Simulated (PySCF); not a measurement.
# HBr (hydrogen bromide) at PBE/def2-TZVPD

Aim: the vertical ionisation energy of HBr (hydrogen bromide) at PBE/def2-TZVPD, from 2 runs. The job is set up through a Python script.

The results are computed with PySCF 2.14.0.

**Experimental background.**

Compiled equilibrium bond lengths of gaseous HBr are 0.1414 nm from spectroscopy [12] and 1.4145 Å from microwave spectroscopy [14]; a bond length of 1.41 Å is also tabulated [13]. Rotational constants were obtained from infrared line positions of the gas in an absorption cell, with a grating spectrometer that fully separated the lines of the two bromine isotopes [8]. For H⁷⁹Br, B₀ is 8.3516 ± 0.0001 cm⁻¹ and B₁ is 8.1190 ± 0.0001 cm⁻¹; for H⁸¹Br they are 8.3490 ± 0.0002 and 8.1165 ± 0.0002 cm⁻¹ [8]. The derived equilibrium constant of H⁷⁹Br, Bₑ = 8.4678 ± 0.0001 cm⁻¹ [8], is the one that corresponds to a calculated minimum-energy geometry. A compiled B of 8.46 cm⁻¹ [7] lies close to this equilibrium constant and well above B₀. The same infrared study places the fundamental of H⁷⁹Br at 2558.939 ± 0.001 cm⁻¹, and the first overtone at 5027.378 cm⁻¹ for H⁷⁹Br and 5026.636 cm⁻¹ for H⁸¹Br [8]. It also quotes a third overtone of H⁷⁹Br at 9694.495 cm⁻¹ from earlier photographic work [8]. Anharmonic analysis of the band centres gives a harmonic frequency ωₑ of 2649.855 cm⁻¹ for H⁷⁹Br [8]. Anharmonicity thus lowers the fundamental by about 91 cm⁻¹, and a harmonic calculation belongs beside ωₑ. Of the compiled stretching frequencies, 2558 cm⁻¹ for the vapour [18] matches the fundamental and 2650 cm⁻¹ [12] the harmonic value.

The compiled dissociation energies are 87.5 kcal/mol at 298 K [1], 87 kcal/mol [3] and 362 kJ/mol [2], which agree to within about 4 kJ/mol. A static well depth computed without spin-orbit coupling lies higher than the dissociation energy at absolute zero for two reasons: the zero-point energy of the molecule takes away about 16 kJ/mol, and the spin-orbit stabilisation of the free bromine atom about 15 kJ/mol more. At 298 K, thermal enthalpy restores about 4 kJ/mol. The enthalpy of formation of the gas from the elements is compiled as −36.2 kJ/mol [4, 5] and as −8.66 kcal/mol [6], the same value in different units; at 298 K the reference state of bromine is the liquid, so a calculation that starts from gaseous Br₂ must also include its vaporisation. The permanent dipole moment is compiled as 2.74 × 10⁻³⁰ C m [9], 0.82 D [10] and 0.827 D [11], which agree to about one per cent. Mean polarisability volumes are 3.49 Å³ from molar refraction [16], 3.58 × 10⁻²⁴ cm³ in an older compilation [15] and 3.61 × 10⁻²⁴ cm³ [17]; 1 Å³ equals 10⁻²⁴ cm³, so these values span 0.12 Å³. For the deuterated molecule DBr, the magnitude of the ⁷⁹Br nuclear quadrupole coupling is compiled as 533 MHz [19]. Comparison with a computed electric field gradient also requires the quadrupole moment of the ⁷⁹Br nucleus.

Sources

[1] a printed reference work, on bond dissociation energies of gaseous molecules
[2] a printed reference work, on chemical bonds, bond energies and intermolecular forces
[3] a printed reference work, on electronegativity, bond polarity and oxidation numbers
[4] a printed reference work, on thermochemical and physical properties of inorganic compounds
[5] a printed reference work, on standard thermodynamic data of elements and compounds
[6] a printed reference work, on heats and free energies of formation of compounds
[7] a printed reference work, on rotational energy levels and spectroscopy of linear molecules
[8] "Infrared Spectrum of Hydrobromic Aid" (1960, doi:10.6028/jres.064A.039)
[9] a printed reference work, on preparation and properties of halogens and hydrogen halides
[10] a printed reference work, on bond lengths and dipole moments of small molecules
[11] a printed reference work, on permittivity and dipole moments of gases
[12] a printed reference work, on molecular spectroscopy data for small molecules
[13] a printed reference work, on bond energies and bond lengths of simple molecules
[14] a printed reference work, on bond lengths and angles of gas-phase inorganic molecules
[15] a printed reference work, on heats of formation and intermolecular forces of molecules
[16] a printed reference work, on dipole moments and polarizabilities of small molecules
[17] a printed reference work, on molecular dipole moments, polarizabilities and electron affinities
[18] a printed reference work, on XH stretching frequencies of simple hydrides
[19] a printed reference work, on nuclear quadrupole coupling in diatomic halides

The runs below aren't set against these values.

### Step 1. The molecule

HBr: 2 atoms, total charge 0, spin state singlet. As SMILES, `Br`. Geometry: relaxed at GFN2-xTB.

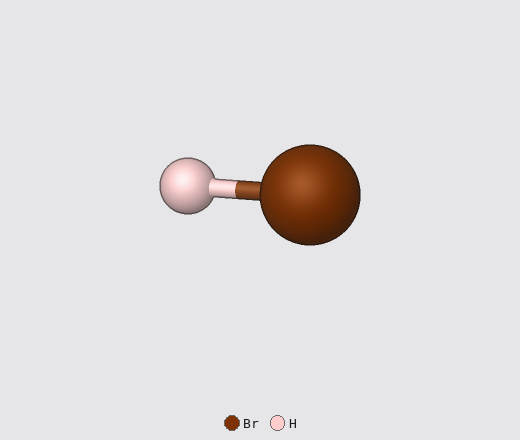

The structure, seen from a chosen angle (bromine brown, hydrogen pink).

### Step 2. A single-point energy at PBE/def2-TZVPD

The input, job.py:

```python
# Br
from pyscf import gto, dft

mol = gto.M(
    atom='Br -0.594900 0.214950 -0.300840; H 0.594900 -0.214950 0.300840',
    max_memory=1860,
    verbose=3,
    charge=0,
    basis='def2-tzvpd',
)

calc0 = dft.RKS(mol, xc='pbe')
calc0.conv_tol = 1e-10
calc0.grids.level = 4
calc0.kernel()
if not calc0.converged:
    calc0 = calc0.newton().run(calc0.mo_coeff, calc0.mo_occ)

etot = calc0.e_tot
print('E(%s) = %.9f' % ('PBE', etot))
```

The run is started by

```sh
$ OMP_NUM_THREADS=1 python job.py
```

The program printed:

```text
converged SCF energy = -2574.36849318466
E(PBE) = -2574.368493185
```

Run time: 2.2 s. Hardware: 1 thread of Intel Xeon Platinum 8375C at 2.90GHz (Ice Lake), shared host; peak memory 0.24 GiB.

### Step 3. The doublet cation, same level

The input, job.py:

```python
from pyscf import gto, dft

mol = gto.M(
    atom='''
Br    -0.594900     0.214950    -0.300840
H      0.594900    -0.214950     0.300840
''',
    verbose=3,
    spin=1,
    basis='def2-tzvpd',
    charge=1,
    max_memory=1860,
)

calc0 = dft.UKS(mol)
calc0.xc = 'pbe'
calc0.conv_tol = 1e-10
calc0.grids.level = 4
calc0.kernel()
if not calc0.converged:
    calc0 = calc0.newton().run(calc0.mo_coeff, calc0.mo_occ)

energy = calc0.e_tot
print(f'total energy: {energy:.8f} hartree')
```

The run is started by

```sh
$ OMP_NUM_THREADS=1 python job.py
```

The program printed:

```text
WARN: HOMO -0.664032290262243 >= LUMO -0.663370972320517

converged SCF energy = -2573.93721229643  <S^2> = 0.75252061  2S+1 = 2.002519
total energy: -2573.93721230 hartree
```

Wall time 3.3 s (1 thread of Intel Xeon Platinum 8375C at 2.90GHz (Ice Lake), shared host); peak memory 0.25 GiB.

### Step 4. Summary of results

Level: PBE/def2-TZVPD.

| quantity | value |
| --- | --- |
| singlet HBr: total energy | -2574.36849 Eh |
| singlet HBr: dipole moment | 0.81 D |
| singlet HBr: HOMO energy | -7.48 eV |
| singlet HBr: LUMO energy | -1.22 eV |
| singlet HBr: HOMO–LUMO gap | 6.25 eV |
| doublet cation: total energy | -2573.93721 Eh |
| doublet cation: HOMO energy (highest over α and β) | -16.26 eV |
| doublet cation: LUMO energy (lowest over α and β) | -16.01 eV |
| doublet cation: ⟨S²⟩ | 0.753 |
| vertical ionisation energy (to the doublet cation) | 11.736 eV |

In words: The vertical ionisation energy comes to 11.74 eV (271 kcal/mol). The negative HOMO energy of the first species, 7.48 eV, lies 4.26 eV below that difference.
